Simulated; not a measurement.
# GaAs: a relaxation, part 2 of 2

The task: find the equilibrium cell of GaAs, and whether it has a gap.

DFT LDA, scalar-relativistic, plane waves, PAW.

### 4 Relaxation repeated from the new cell

The input, input.yaml:

```yaml
crystal:
  lattice:
    - [0.0, 2.801690796, 2.801690796]
    - [2.801690796, 0.0, 2.801690796]
    - [2.801690796, 2.801690796, 0.0]
  atoms:
    - { symbol: Ga, position: [0.0, 0.0, 0.0] }
    - { symbol: As, position: [0.75, 0.75, 0.75] }
basis:
  ecutwfc: 420
kpoints:
  mp_grid: { grid: [12, 12, 12] }
hamiltonian:
  xc: lda
scf:
  occupations: { method: gaussian, width: 0.02 }
output:
  forces: true
  stress: true
  eigenvalues: true
  write_density: true
  write_potential: true
  elf: true
  volumetric_format: npy
relax:
  adjacent_minimum: "off"
  f_tol: 0.005
  max_steps: 80
  cell: { stress_tol: 0.05 }
```

Launch:

```bash
$ dft run input.yaml --threads 4 --pin off --max-ram 8192MiB --backend cpu --events-out ev --progress --plain --runs-dir out
```

Output, shortened:

```text
Warning: RAYON_NUM_THREADS=4 ignored (pool sized by the plan → 4); use --threads N
[...]
Pseudopotentials: kind: paw
Pseudopotential: Ga, paw, valence charge 13, recommended cutoff 420 eV (normal), Ga.paw
Pseudopotential: As, paw, valence charge 15, recommended cutoff 420 eV (normal), As.paw
Functional definition: SPW92
[...]
Crystal: 2 atoms, lattice volume = 43.984 Å³
Basis set: ecut = 420 eV, 869 PW (Γ)
Bands: 18, of which v1, the nominal top of the filled ones, is band 14 counted from 1 (13 counted from 0)
Symmetry: 24 space group operations
Space group: F-43m (ITA 216), of the structure as read, at distance tolerance 3.5e-5 Å
k-points: 72 of 1728 (time reversal used)
[...]
SCF iter   1: F=—  HF=-8481.300562 eV  |F-HF|=—  |Δ(HF+E_count)|=         —  Δρ=5.23e-3  dr2=7.73e-3  ethr=1.77e-3  ⟨swp⟩=6.0  Hψ=6131  notcnv=0
[...]
  atom   2  As     0.00000000    -0.00000000    -0.00000000
[...]
--- Stress (GPa, compression-positive) ---
       -0.005675      -0.000000      -0.000000
       -0.000000      -0.005675       0.000000
       -0.000000       0.000000      -0.005675
  P = ⅓ Tr σ = -0.0057 GPa (-0.057 kbar)
--- Band table (eV; the first three rows and the last of 72) ---
  k-point 0: bands = ["-27.0886", "-27.0886", "-27.0886", "-27.0775", "-27.0775", "-6.7099", "-6.7099", "-6.7099", "-6.6250", "-6.6250", "-4.7399", "8.2379", "8.2379", "8.2379", "8.7242", "11.9334", "11.9334", "11.9334"]
[...]
--- Relaxed structure (1 steps of the walk, 1 accepted, 1 SCFs on fresh bases) ---
  F+E_penalty+E_count = -8481.29756326 eV   max|allowed force component| = 1.110e-16 eV/Å   (the final SCF, on the basis selected at the relaxed cell)
  cell:  # Å, volume = 43.9836 Å³
    - [0.0, 2.801690796, 2.801690796]
    - [2.801690796, 0.0, 2.801690796]
    - [2.801690796, 2.801690796, 0.0]
  atoms:
    - { symbol: Ga, position: [0.0, 0.0, 0.0] }
    - { symbol: As, position: [0.7500000000000001, 0.7500000000000001, 0.7500000000000001] }
```

It took 4.9 s on 4 threads of Intel Xeon at 2.10GHz (Emerald Rapids), shared host; peak memory 0.43 GiB.

Relaxation path:

| step | E - E(step 1) (eV/cell) | largest force component (eV/Å) | pressure (GPa) | volume (Å³) |
| --- | --- | --- | --- | --- |
| 1 | 0.0000 | 0.0000 | -0.01 | 43.98 |
| 2 | 0.0000 | 0.0000 | -0.01 | 43.98 |

Step 1 is the start. Step 2 repeats the geometry before it on a plane-wave basis chosen anew for that cell, so its energy need not be comparable with the rows above.

Lengths and angles in the start's conventional setting:

|  | before | after | change |
| --- | --- | --- | --- |
| a (Å) | 5.603 | 5.603 | 0.0 % |
| b (Å) | 5.603 | 5.603 | 0.0 % |
| c (Å) | 5.603 | 5.603 | 0.0 % |
| volume (Å³/atom) | 21.99 | 21.99 | 0.0 % |
| shortest distance (Å) | 2.426 | 2.426 | 0.0 % |
| space group (0.01 Å) | F-43m | F-43m | same |

The run keeps the 24 symmetry operations of the start, so it could not have lowered the symmetry.

Axes a, b and c in the maps are those of this run's conventional cell (a, b, c = 5.603, 5.603, 5.603 Å).

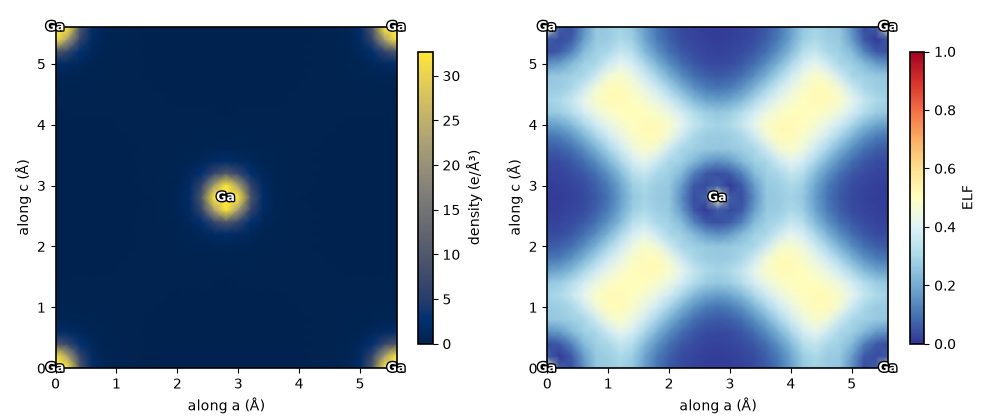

Density (left) and ELF (right) in a lattice plane of the grid's cell (edges 5.60 and 5.60 Å, at 0.000 of the third edge), which holds Ga. Only atoms in the plane are labelled; the density scale stops at 32.71 e/Å³. Both are smooth fields of the valence electrons: close to the nuclei they are not physical.

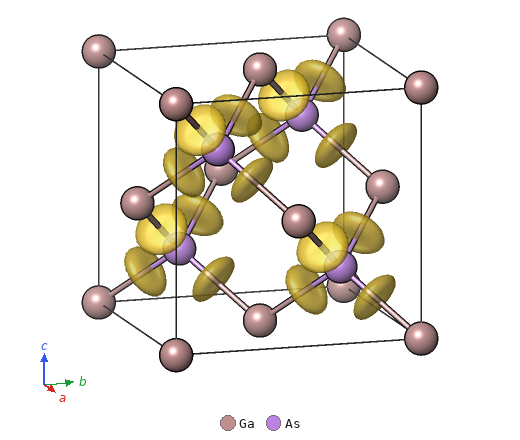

Surface of ELF = 0.70, drawn in one cell.

The highest ELF values outside the cores: 0.76 on the As–Ga line, 1.0 Å from As.

### 5 Outcome

This closing draws on all 2 parts. Changes of volume or cell count from the first structure of part 1.

```
                                                               quantity                                                                      value
                                            relaxed cell (conventional)  a = 5.603 Å, b = 5.603 Å, c = 5.603 Å, α = 90.00°, β = 90.00°, γ = 90.00°
                                                   space group (0.01 Å)                                                            F-43m (No. 216)
                                                                 volume                                                              21.99 Å³/atom
formation energy (elements from runs with the same settings, not shown)                                                              -0.32 eV/atom
                                         energy, smearing taken to zero                                                         -4240.6488 eV/atom
                                                        gap on the mesh                                                                    0.49 eV
                                                     remaining pressure                                                                  -0.01 GPa
```

In words: The cell shrank by 7.5 % in volume on relaxing. A measured lattice constant a of GaAs is 5.65325 Å (298 K; a printed reference work, textbook); the calculated 5.603 Å misses it by -0.9 %. That is the cell relaxed with LDA, without thermal expansion or zero-point motion. The mesh shows a gap of 0.49 eV. 

These are semilocal Kohn-Sham gaps, which aren't the measured quantity. Such gaps usually fall short of the measured ones.
